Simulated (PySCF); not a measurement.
**SVWN5/cc-pVTZ run of GeO (SMILES [O]=[Ge])**

What is the vertical ionisation energy of GeO at SVWN5/cc-pVTZ? Input form: a Python script.

Program for the calculation: PySCF 2.14.0.

9 further runs of the same task are left out: 3 that didn't finish, 6 set aside as unsound or not needed.

**Experimental background.**

Germanium monoxide is a closed-shell diatomic with ten valence electrons, isovalent with CO and SiO, and it has a short, strong and polar multiple bond.

The equilibrium Ge–O distance in the X ¹Σ⁺ ground state, compiled from spectroscopy, is 1.625 Å [2]. Two other reference works give 1.651 Å [3] and 1.650 Å [4] for the gaseous molecule. These are old values, too long by about 0.03 Å, and the shorter distance is the one to set beside a computed equilibrium geometry.

The harmonic wavenumber ωₑ of the ground state is 986.49 cm⁻¹, also a compiled spectroscopic value [2]. The observed stretching fundamental of ⁷⁴Ge¹⁶O in an inert gas matrix is 973 cm⁻¹ [5]. The two are different quantities: anharmonicity lowers the fundamental by roughly 9 cm⁻¹, and the matrix can shift it further. A harmonic calculation therefore belongs beside ωₑ.

For the strength of the bond, reference works give 669 kJ/mol [6] and, in an older compilation, a dissociation energy of 6.89 eV [7]; on a common scale they differ by about 4 kJ/mol. Both are somewhat higher than the later accepted value of roughly 660 kJ/mol. The polarity of the bond appears in a total dipole moment of 3.282 D for the gaseous molecule [1].

The compiled standard entropy of the gas, 219.91 J/(mol K) [8], is an old value, lower than later tables by about 4 J/(mol K).

Sources

[1] a printed reference work, on electric dipole moments of small molecules
[2] a printed reference work, on spectroscopic constants of ground-state diatomic molecules
[3] a printed reference work, on bond energies and lengths of gaseous monoxides
[4] a printed reference work, on bond properties of heteronuclear diatomic molecules
[5] a printed reference work, on vibrational frequencies of diatomic molecules and radicals
[6] a printed reference work, on melting points, boiling points and bond dissociation energies
[7] a printed reference work, on electron affinities and diatomic molecule dissociation energies
[8] a printed reference work, on germanium electrode potentials and thermodynamic data

This is context; the session makes no direct comparison.

## (1) The structure to begin with

GeO: 2 atoms, total charge 0, spin state singlet. As SMILES, `[O]=[Ge]`. Geometry: relaxed at PBE0-D4/def2-TZVP.

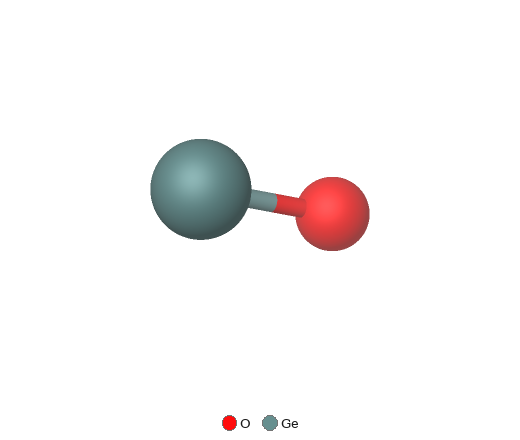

Viewed from a chosen angle; oxygen red, germanium teal.

## (2) The energy at SVWN5/cc-pVTZ

run.py

```python
# GeO
from pyscf import gto, dft

molecule = gto.M(
    atom='''
O      0.000000     0.000000    -0.043539
Ge     0.000000     0.000000     3.022674
''',
    basis='cc-pvtz',
    spin=0,
    unit='bohr',
    max_memory=1860,
    verbose=4,
    charge=0,
)

mf = dft.RKS(molecule)
mf.xc = 'svwn'
mf.conv_tol = 1e-10
mf.grids.level = 5
mf.kernel()
if not mf.converged:
    mf = mf.newton().run(mf.mo_coeff, mf.mo_occ)

e_final = mf.e_tot
print(f'total energy: {e_final:.8f} hartree')
```

Run with:

```bash
$ OMP_NUM_THREADS=1 python run.py
```

What it wrote:

```text
PySCF version 2.14.0

[INPUT] num. atoms = 2
[INPUT] num. electrons = 40
[INPUT] charge = 0
[INPUT] spin (= nelec alpha-beta = 2S) = 0
[INPUT] symmetry False subgroup None
[INPUT] Mole.unit = bohr
[INPUT] Symbol           X                Y                Z      unit          X                Y                Z       unit  Magmom
[INPUT]  1 O      0.000000000000   0.000000000000  -0.023039846586 AA    0.000000000000   0.000000000000  -0.043539000000 Bohr   0.0
[INPUT]  2 Ge     0.000000000000   0.000000000000   1.599530196840 AA    0.000000000000   0.000000000000   3.022674000000 Bohr   0.0

nuclear repulsion = 83.4906120351065
number of shells = 19
number of NR pGTOs = 153
number of NR cGTOs = 73
basis = cc-pvtz
ecp = {}

******** <class 'pyscf.dft.rks.RKS'> ********
method = RKS
initial guess = minao
damping factor = 0
level_shift factor = 0
DIIS = <class 'pyscf.scf.diis.CDIIS'>
diis_start_cycle = 1
diis_space = 8
diis_damp = 0
SCF conv_tol = 1e-10
SCF conv_tol_grad = None
SCF max_cycles = 50
direct_scf = True
direct_scf_tol = 1e-13
XC library pyscf.dft.libxc version 7.0.0
    S. Lehtola, C. Steigemann, M. J.T. Oliveira, and M. A.L. Marques.,  SoftwareX 7, 1–5 (2018)
XC functionals = svwn
    P. A. M. Dirac.,  Math. Proc. Cambridge Philos. Soc. 26, 376 (1930)
    F. Bloch.,  Z. Phys. 57, 545 (1929)
    S. H. Vosko, L. Wilk, and M. Nusair.,  Can. J. Phys. 58, 1200 (1980)
radial grids:
    Treutler-Ahlrichs [JCP 102, 346 (1995); DOI:10.1063/1.469408] (M4) radial grids

becke partition: Becke, JCP 88, 2547 (1988); DOI:10.1063/1.454033
pruning grids: <function nwchem_prune>
grids dens level: 5
symmetrized grids: False
atomic radii adjust function: <function treutler_atomic_radii_adjust>
small_rho_cutoff = 0
Set gradient conv threshold to 1e-05
Initial guess from minao.
tot grids = 87720
init E= -2148.06136748424
  HOMO = -0.311051165978034  LUMO = -0.110048028033608  gap/eV = 5.46957
cycle= 1 E= -2148.28492221345  delta_E= -0.224  |g|= 1.32  |ddm|= 1.41
  HOMO = -0.0638325359102687  LUMO = 0.0662825027425171  gap/eV = 3.54061
cycle= 2 E= -2142.33239001887  delta_E= 5.95  |g|= 3.77  |ddm|=    3
  HOMO = -0.279857956188101  LUMO = -0.101706549951501  gap/eV = 4.84775
cycle= 3 E= -2148.51755428616  delta_E= -6.19  |g|= 0.618  |ddm|= 2.86
  HOMO = -0.24445707906475  LUMO = -0.0968376888343663  gap/eV = 4.01693
cycle= 4 E= -2148.54883127159  delta_E= -0.0313  |g|= 0.647  |ddm|= 0.712
  HOMO = -0.265552506431819  LUMO = -0.112545527228933  gap/eV = 4.16353
cycle= 5 E= -2148.6151041164  delta_E= -0.0663  |g|= 0.256  |ddm|= 0.216
  HOMO = -0.262780991251583  LUMO = -0.108358508188918  gap/eV = 4.20205
cycle= 6 E= -2148.62455339606  delta_E= -0.00945  |g|= 0.174  |ddm|= 0.0692
  HOMO = -0.269792864755345  LUMO = -0.110662310120335  gap/eV = 4.33016
cycle= 7 E= -2148.63079743303  delta_E= -0.00624  |g|= 0.0236  |ddm|= 0.0652
  HOMO = -0.269873237138789  LUMO = -0.110517141042235  gap/eV = 4.33630
cycle= 8 E= -2148.63091269826  delta_E= -0.000115  |g|= 0.00442  |ddm|= 0.00881
  HOMO = -0.270002590911361  LUMO = -0.11049449229143  gap/eV = 4.34044
cycle= 9 E= -2148.63091685377  delta_E= -4.16e-06  |g|= 0.000229  |ddm|= 0.00213
  HOMO = -0.270047999293324  LUMO = -0.110534216578711  gap/eV = 4.34059
cycle= 10 E= -2148.63091686623  delta_E= -1.25e-08  |g|= 3.21e-05  |ddm|= 0.000245
  HOMO = -0.270043996743336  LUMO = -0.110530687116552  gap/eV = 4.34058
cycle= 11 E= -2148.63091686643  delta_E= -1.97e-10  |g|= 5.37e-06  |ddm|= 2.09e-05
  HOMO = -0.270043733239431  LUMO = -0.110530661515051  gap/eV = 4.34057
cycle= 12 E= -2148.63091686643  delta_E= -7.28e-12  |g|= 2.81e-07  |ddm|= 2.59e-06
  HOMO = -0.270043705681809  LUMO = -0.110530680985509  gap/eV = 4.34057
Extra cycle  E= -2148.63091686643  delta_E= 4.55e-12  |g|= 1.45e-06  |ddm|= 8.32e-07
converged SCF energy = -2148.63091686643
total energy: -2148.63091687 hartree
```

It took 4.8 s on 1 thread of Arm Neoverse V1, shared host; peak memory 0.23 GiB.

## (3) The doublet cation

job.py

```python
from pyscf import gto, dft

system = gto.M(
    atom='''
O      0.000000     0.000000    -0.043539
Ge     0.000000     0.000000     3.022674
''',
    max_memory=1860,
    verbose=3,
    unit='bohr',
    spin=1,
    charge=1,
    basis='cc-pvtz',
)

myscf = dft.UKS(system)
myscf.xc = 'svwn'
myscf.conv_tol = 1e-10
myscf.grids.level = 5
myscf.kernel()
if not myscf.converged:
    myscf = myscf.newton().run(myscf.mo_coeff, myscf.mo_occ)

e_final = myscf.e_tot
print('Final energy', e_final)
```

Run with:

```bash
$ OMP_NUM_THREADS=1 python job.py
```

What it wrote:

```text
converged SCF energy = -2148.21501585561  <S^2> = 0.75409764  2S+1 = 2.0040934
Final energy -2148.2150158556065
```

Run time: 7.5 s. Hardware: 1 thread of Arm Neoverse V1, shared host; peak memory 0.23 GiB.

## (4) Outcome

Level: SVWN5/cc-pVTZ.

| quantity | value |
| --- | --- |
| singlet GeO: total energy | -2148.63092 Eh |
| singlet GeO: dipole moment | 2.93 D |
| singlet GeO: HOMO energy | -7.35 eV |
| singlet GeO: LUMO energy | -3.01 eV |
| singlet GeO: HOMO–LUMO gap | 4.34 eV |
| doublet cation: total energy | -2148.21502 Eh |
| doublet cation: HOMO energy (highest over α and β) | -15.83 eV |
| doublet cation: LUMO energy (lowest over α and β) | -15.37 eV |
| doublet cation: ⟨S²⟩ | 0.754 |
| vertical ionisation energy (to the doublet cation) | 11.317 eV |

What this shows: The vertical ionisation energy comes to 11.32 eV (1092 kJ/mol). The negative HOMO energy of the first species, 7.35 eV, lies 3.97 eV below that difference.
